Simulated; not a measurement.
# InP (F-43m): projected density of states from a Python script

Aim: a projected density of states, for InP (F-43m), run from a script.

The COD entry's cell or inner coordinates are ideal or old and differ from later refinements, so a difference from it is no clean test against experiment.

Program: an electronic-structure code through its Python package. Level of theory: DFT PBE, plane waves, PAW. These are calculated values, not measurements.

**Experimental background.**

A printed reference work, data compilation reports, for a bulk crystal of InP at 1.6 K: band gap 1.4236 eV (direct).

How close the calculation comes is told below.

## 1. The system

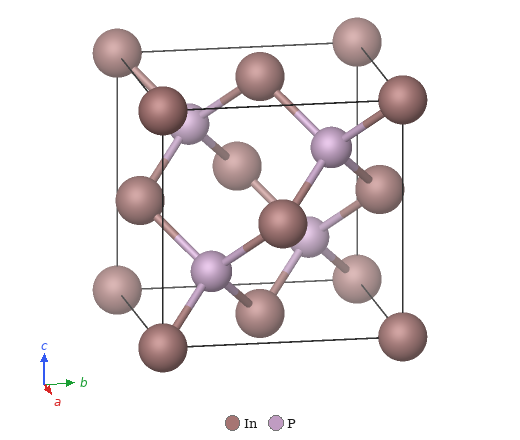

The structure that the script starts from, seen slightly off an axis (indium brown, phosphorus pink). The cell is the conventional one. Atoms on cell faces are repeated.

The script reads inp.extxyz:

```xyz
2
Lattice="0.0 2.9305 2.9305 2.9305 0.0 2.9305 2.9305 2.9305 0.0" Properties=species:S:1:pos:R:3 pbc="T T T"
In    0.00000000    0.00000000    0.00000000
P     1.46525000    1.46525000    1.46525000
```

## 2. The script

pdos_inp.py reads:

```python
# -*- coding: utf-8 -*-
"""Which atoms and shells make the states of InP."""

import dft as az
import numpy as np


def main():
    structure = az.Crystal.from_extxyz("inp.extxyz")

    calculation = (
        structure.calculation()
        .kpoints(spacing=0.31)  # sampling of the Brillouin zone
        .occupations("Fixed")
        .functional("pbe")
        .scf(extra_bands=10)
        .density_of_states(projected=True, method="smearing", broadening_width=0.15, energy_step=0.1)
    )
    history = []
    res = calculation.session().plan().execute(on_event=lambda event: history.append(event["data"]["dr2_ev"]) if event["event"] == "scf_iter" else None)
    report = res.report
    print("density residual by iteration (eV):", " ".join(f"{value:.1e}" for value in history[:40]))

    dos = res.density_of_states()
    energy = np.asarray(dos.energies_ev) - dos.fermi_ev
    curves = {}
    for site in res.projected_density_of_states().sites:
        for shell in site.shells:
            weight = sum(np.sum(curve.g_bin_mean_per_ev, axis=0) for curve in shell.curves)
            name = f"{site.species} {shell.label}"
            curves[name] = curves.get(name, 0) + weight

    step = energy[1] - energy[0]
    windows = [(-8, -4), (-4, 0), (0, 6)]
    print("states by shell in windows of E - E_F (eV):", windows)
    for name, g in curves.items():
        print(f"{name:8s}", " ".join(f"{step * g[(energy >= a) & (energy < b)].sum():8.3f}" for a, b in windows))
    filled = (energy < 0) & (energy > -8)
    for name, g in curves.items():
        if g[filled].sum() * step > 0.5:
            print(f"centre of {name}: {np.average(energy[filled], weights=g[filled]):.2f} eV")


if __name__ == "__main__":
    main()
```

## 3. What the engine is handed

The engine receives this input:

```yaml
crystal:
  lattice:
    - [0.0, 2.9305, 2.9305]
    - [2.9305, 0.0, 2.9305]
    - [2.9305, 2.9305, 0.0]
  atoms:
    - { symbol: In, position: [0.0, 0.0, 0.0] }
    - { symbol: P, position: [0.25, 0.25, 0.25] }
kpoints:
  mp_grid:
    kspacing: 0.31
hamiltonian:
  xc: pbe
scf:
  n_extra_bands: 10
  occupations:
    method: fixed
output:
  dos:
    de: 0.1
    method:
      smearing:
        sigma: 0.15
    projected: true
```

## 4. Launch

On the command line:

```
> python pdos_inp.py
```

What it wrote:

```text
DeckWarning: basis.ecutwfc = 420 eV, auto-derived from the records' recommended cutoffs: set by In (normal level)
density residual by iteration (eV): 3.2e-03 6.4e-04 5.9e-05 6.3e-06 1.1e-06 2.3e-08
states by shell in windows of E - E_F (eV): [(-8, -4), (-4, 0), (0, 6)]
In 5S       0.607    0.161    0.777
In 5P       0.131    1.068    2.447
In 4D       0.010    0.045    0.013
P 3S        0.096    0.091    0.426
P 3P        0.761    2.985    1.303
centre of In 5S: -4.74 eV
centre of In 5P: -2.43 eV
centre of P 3P: -2.54 eV
```

(Warnings from the package without file and line.)

It took 2.5 s on 1 thread of Arm Neoverse V1, shared host; peak memory 0.35 GiB.

Lines on the test bed's own set-up are left out of the output.

A comment line of the script is reworded here; the code is as run.

## 5. Size and end state of the run

The report of the run holds:

```
                                                                  item        value
                                                     SCF cycles in all            6
                                                       k-points solved           16
                                                           plane waves          941
                                                                 bands           19
                                                     valence electrons           18
                                                      free energy (eV)  -6353.97034
                                                      Fermi level (eV)        7.002
lowest empty less highest filled level on the mesh, by band count (eV)        0.713
```

## 6. The density of states that the run wrote

From dos.tsv among the run's results, states per cell in windows of 2 eV from the Fermi level (on a coarse mesh the curve is spiky, and it ends where the bands solved end):

```
from  to  states
 -10  -8    1.37
  -8  -6    0.00
  -6  -4    1.61
  -4  -2    2.24
  -2   0    2.14
   0   2    0.26
   2   4    2.68
   4   6    2.97
   6   8    2.42
```

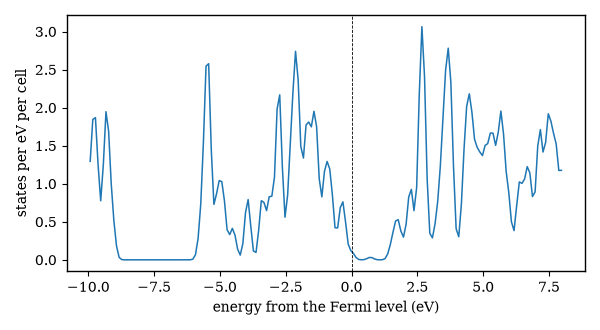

Density of states.

## 7. Results

| quantity | value |
| --- | --- |
| free energy | -6353.9703 eV (-3176.9852 eV/atom) |
| gap on the mesh | 0.71 eV |

In words: On the mesh the gap is 0.71 eV; the true edges may lie between its points. Measured gap of InP: 1.4236 eV (direct; 1.6 K; a printed reference work, data compilation). This calculation gives 0.71 eV (-49.9 %). Semilocal functionals underestimate gaps, which is the main cause of such a shortfall; excitons and temperature, left out, lower measured gaps and so can't explain it. Reading the output:
- Of the deposited cell: the entry's cell lengths or inner coordinates differ somewhat from later room-temperature determinations.
- The crystal has a gap of about 0.71 eV on the mesh; any density of states at or just above the Fermi level is the tail of the broadening.
- Curves are summed over the cell's atoms. Only shells that the potentials hold have channels, so projections don't add up to the total, least of all where a shell is missing (p of most metals); heights and places of peaks move with the mesh.
- The density of states is complete only as far up as bands were computed.
- A band centre counts only the states inside the window taken.
